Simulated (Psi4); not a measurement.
# CaH (SMILES [CaH]) at UHF/def2-TZVPP

Aim: the energy change on altering one bond length of CaH at UHF/def2-TZVPP, from 2 runs. 

The calculation is run with Psi4 1.11.

**Experimental background.**

**Q: Where do the lowest electronic transitions lie?**
A: Laser-induced fluorescence on a cryogenic buffer-gas beam puts the 0-0 line to $A\,^2\Pi_{1/2}$ ($J'=1/2$) at $431.274552$ THz and that to $B\,^2\Sigma^+$ ($N'=0$) at $472.026689$ THz, each within $0.00006$ THz [1]. Both are single lines from the $N''=1$, $J''=3/2$, $F''=2$ level of $X\,^2\Sigma^+$, with the hyperfine structure of the upper states unresolved [1]. They are therefore not band origins.

**Q: What are the vibrational spacings?**
A: Differences between lines of the same experiment give $37.7718$ THz for $v=0$ to $1$ in the ground state and $36.6249$ THz for $v=1$ to $2$, both at $N=1$ [1]. The $v=0$ to $1$ spacing is $38.8393$ THz in $A\,^2\Pi_{1/2}$ and $37.3022$ THz in $B\,^2\Sigma^+$ [1]. A compiled harmonic frequency for the ground state of $^{40}\mathrm{Ca}^{1}\mathrm{H}$ is $1299\ \mathrm{cm^{-1}}$ [3]. This is the number to set beside a harmonic calculation, since anharmonicity lowers the first measured spacing by about $40\ \mathrm{cm^{-1}}$.

**Q: What is known of the geometry?**
A: The compiled equilibrium bond length, from molecular spectroscopy, is $2.0020$ Å [3]. Millimetre-wave absorption, on metal vapour reacted with hydrogen atoms, gives a compiled rotational constant $B_0 = 126.7729$ GHz for the main isotopologue [4]. $B_0$ includes zero-point motion and lies about 1% below the constant of the equilibrium structure.

**Q: What is the enthalpy of formation?**
A: Compiled values for the gas, formed from the elements, are $54.7$ kcal/mol at $298.15$ K and $55$ kcal/mol at 0 K [2].

**Q: What are the electron $g$ values?**
A: The compiled values are $g_\parallel - 2 = (13 \pm 4)\times10^{-4}$ and $g_\perp - 2 = (-34 \pm 4)\times10^{-4}$ [5]. They probably come from electron spin resonance of matrix-isolated molecules rather than of the free gas, so a small matrix shift may be included. They are counted from exactly 2, so a calculated shift from the free-electron value needs about $23\times10^{-4}$ added before comparison.

Sources

[1] "Probing the limits of optical cycling in a predissociative diatomic molecule" (2023, arXiv:2306.01184)
[2] a printed reference work, on thermochemical properties of cadmium and calcium compounds
[3] a printed reference work, on spectroscopic constants of diatomic molecules
[4] a printed reference work, on millimeter-wave rotational spectroscopy of metal-containing small molecules
[5] a printed reference work, on relativistic calculation of molecular electronic g-tensors

The runs below aren't set against these values.

### Step 1. The molecule

The species is CaH (2 atoms), meant as a doublet with charge 0. As SMILES, `[CaH]`. The coordinates come from a PBE0-D4/def2-TZVP relaxation.

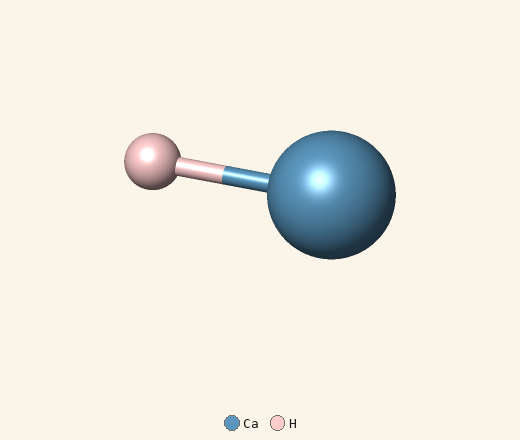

The structure, seen from a chosen angle (calcium blue, hydrogen pink).

### Step 2. The energy at UHF/def2-TZVPP

The input, cah.json:

```json
{
  "schema_name": "qcschema_input",
  "schema_version": 1,
  "molecule": {
    "schema_name": "qcschema_molecule",
    "schema_version": 2,
    "symbols": ["Ca", "H"],
    "geometry": [0.0, 0.0, 0.03787011, 0.0, 0.0, 3.79804715],
    "molecular_charge": 0,
    "molecular_multiplicity": 2,
    "fix_symmetry": "c1",
    "fix_com": true,
    "fix_orientation": true
  },
  "driver": "energy",
  "model": {
    "method": "hf",
    "basis": "def2-TZVPP"
  },
  "keywords": {
    "reference": "uhf",
    "puream": true,
    "e_convergence": 1e-09,
    "d_convergence": 1e-08,
    "scf_type": "pk",
    "maxiter": 100,
    "scf_properties": ["LOWDIN_CHARGES", "DIPOLE", "QUADRUPOLE"]
  }
}
```

Started as:

```sh
$ psi4 --qcschema cah.json -n 1 --memory 2200MB
```

stdout:

```text
[...]
  Running in c1 symmetry.
[...]
  Nuclear repulsion =    5.318898495268723
[...]
  Multiplicity = 2
[...]
  Nalpha       = 11
  Nbeta        = 10
[...]
    Number of basis functions: 50
[...]
   @UHF iter   1:  -677.27376225576268   -4.53096e-01   2.74043e-03 ADIIS/DIIS
[...]
   @UHF iter  13:  -677.30040701693986   -7.61702e-12   7.71584e-09 DIIS
[...]
   @S^2 Observed:                7.531874591E-01
[...]
    Orbital Energies [Eh]
    ---------------------
    Alpha Occupied:
       1A   -149.349160     2A    -16.807456     3A    -13.614872
       4A    -13.614350     5A    -13.614350     6A     -2.235642
       7A     -1.335490     8A     -1.335490     9A     -1.331692
      10A     -0.351750    11A     -0.205079
    Alpha Virtual:
      12A      0.012911    13A      0.012911    14A      0.054744
      15A      0.112064    16A      0.112942    17A      0.112942
      18A      0.119151    19A      0.119151    20A      0.143163
      21A      0.170326    22A      0.170326    23A      0.306610
      24A      0.335020    25A      0.340211    26A      0.340211
[...]
  @UHF Final Energy:  -677.30040701693986
   => Energetics <=
    Nuclear Repulsion Energy =              5.3188984952687228
    One-Electron Energy =                -937.9031456107263693
    Two-Electron Energy =                 255.2838400985177998
    Total Energy =                       -677.3004070169398574
  UHF NO Occupations:
  HONO-2 :    9  A 1.9999648
  HONO-1 :   10  A 1.9984959
[...]
 Multipole Moments:
 ------------------------------------------------------------------------------------
     Multipole            Electronic (a.u.)      Nuclear  (a.u.)        Total (a.u.)
 ------------------------------------------------------------------------------------
 L = 1.  Multiply by 2.5417464519 to convert [e a0] to [Debye]
 Dipole X            :         -0.0000000            0.0000000           -0.0000000
 Dipole Y            :          0.0000000            0.0000000            0.0000000
 Dipole Z            :         -5.3835600            4.5554493           -0.8281106
 Magnitude           :                                                    0.8281106
 L = 2.  Multiply by 1.3450342976 to convert [e a0^2] to [Debye ang]
 Quadrupole XX       :        -15.1412026            0.0000000          -15.1412026
 Quadrupole XY       :         -0.0000000            0.0000000           -0.0000000
[...]
```

The result, in JSON:

```text
{
 "driver": "energy",
 "model": {
  "method": "hf",
  "basis": "def2-TZVPP"
 },
 "success": true,
 "return_result": -677.3004070169399,
 "properties": {
  "calcinfo_nbasis": 50,
  "calcinfo_nmo": 50,
  "calcinfo_nalpha": 11,
  "calcinfo_nbeta": 10,
  "calcinfo_natom": 2,
  "nuclear_repulsion_energy": 5.318898495268723,
  "return_energy": -677.3004070169399,
  "scf_one_electron_energy": -937.9031456107264,
  "scf_two_electron_energy": 255.2838400985178,
  "scf_dipole_moment": [-1.4305516001187335e-15, 1.0547141063158861e-14, -0.8281106039588124],
  "scf_total_energy": -677.3004070169399,
  "scf_iterations": 13
 }
}
```

It took 5.4 s on 1 thread of Intel Xeon at 2.50GHz (Skylake/Cascade Lake), shared host; peak memory 0.23 GiB.

### Step 3. The distorted shape at the same level

The input, job.py:

```python
import psi4

psi4.set_memory('2200 MB')
psi4.set_num_threads(1)
psi4.set_output_file('run.log', False)

molecule = psi4.geometry("""
0 2
Ca     0.000000     0.000000    -0.974860
H      0.000000     0.000000     2.009840
symmetry c1
""")

options = {'basis': 'def2-TZVPP', 'reference': 'uhf', 'puream': True, 'e_convergence': 1e-09, 'd_convergence': 1e-08, 'scf_type': 'pk', 'maxiter': 100}
psi4.set_options(options)

energy_value, wavefunction = psi4.energy("scf", return_wfn=True)
psi4.oeprop(wavefunction, "WIBERG_LOWDIN_INDICES", "QUADRUPOLE", "MULLIKEN_CHARGES")
print(f'scf energy: {energy_value:.10f} Eh')
```

Started as:

```sh
$ python job.py
```

run.log, cut to the lines that bear on the results:

```text
[...]
  Running in c1 symmetry.
[...]
  Nuclear repulsion =    3.545932325995912
[...]
  Multiplicity = 2
[...]
  Nalpha       = 11
  Nbeta        = 10
[...]
    Number of basis functions: 50
[...]
   @UHF iter   1:  -677.21457945720863   -4.60893e-01   2.58810e-03 ADIIS/DIIS
[...]
   @UHF iter  18:  -677.26246142851437   -6.91216e-11   3.33411e-09 DIIS
[...]
   @S^2 Observed:                9.521496855E-01
[...]
  @UHF Final Energy:  -677.26246142851437
   => Energetics <=
    Nuclear Repulsion Energy =              3.5459323259959121
    One-Electron Energy =                -933.6328647439422639
    Two-Electron Energy =                 252.8244709894320579
    Total Energy =                       -677.2624614285143707
  UHF NO Occupations:
  HONO-2 :    9  A 1.9999761
  HONO-1 :   10  A 1.8933046
[...]
 Multipole Moments:
 ------------------------------------------------------------------------------------
     Multipole            Electronic (a.u.)      Nuclear  (a.u.)        Total (a.u.)
 ------------------------------------------------------------------------------------
 L = 1.  Multiply by 2.5417464519 to convert [e a0] to [Debye]
 Dipole X            :         -0.0000000            0.0000000           -0.0000000
 Dipole Y            :         -0.0000000            0.0000000           -0.0000000
 Dipole Z            :         -4.2053520            2.7266408           -1.4787111
 Magnitude           :                                                    1.4787111
 L = 2.  Multiply by 1.3450342976 to convert [e a0^2] to [Debye ang]
 Quadrupole XX       :        -16.6879971            0.0000000          -16.6879971
 Quadrupole XY       :         -0.0000000            0.0000000           -0.0000000
[...]
  Mulliken Charges: (a.u.)
   Center  Symbol    Alpha    Beta     Spin     Total
       1    CA    10.05787  9.69775  0.36012  0.24437
       2     H     0.94213  0.30225  0.63988 -0.24437
   Total alpha = 11.00000, Total beta = 10.00000, Total charge =  0.00000
  Wiberg Bond Indices using Orthogonal Lowdin Orbitals:
  Total Bond Index:
  Irrep: 1 Size: 2 x 2
                 1                   2
[...]
```

On the terminal:

```text
scf energy: -677.2624614285 Eh
```

Wall time 5.4 s (1 thread of Intel Xeon at 2.50GHz (Skylake/Cascade Lake), shared host); peak memory 0.22 GiB.

### Step 4. What came out

At UHF/def2-TZVPP:

| quantity | value |
| --- | --- |
| first shape: total energy | -677.30041 Eh |
| first shape: dipole moment | 2.10 D |
| first shape: HOMO energy (highest over α and β) | -5.58 eV |
| first shape: LUMO energy (lowest over α and β) | 0.32 eV |
| first shape: ⟨S²⟩ | 0.753 |
| distorted shape: total energy | -677.26246 Eh |
| distorted shape: dipole moment | 3.76 D |
| distorted shape: HOMO energy (highest over α and β) | -6.15 eV |
| distorted shape: LUMO energy (lowest over α and β) | 0.01 eV |
| distorted shape: ⟨S²⟩ | 0.952 |
| energy change with the Ca1–H2 bond stretched from 1.990 to 2.985 Å | 1.033 eV |

What this shows: With the Ca1–H2 bond stretched from 1.990 to 2.985 Å the energy rises by 1.03 eV (100 kJ/mol). The first shape isn't relaxed at this level, so the change isn't measured from a minimum. ⟨S²⟩ (distorted shape) is 0.95 where a pure doublet has 0.75: the reference is spin-contaminated.
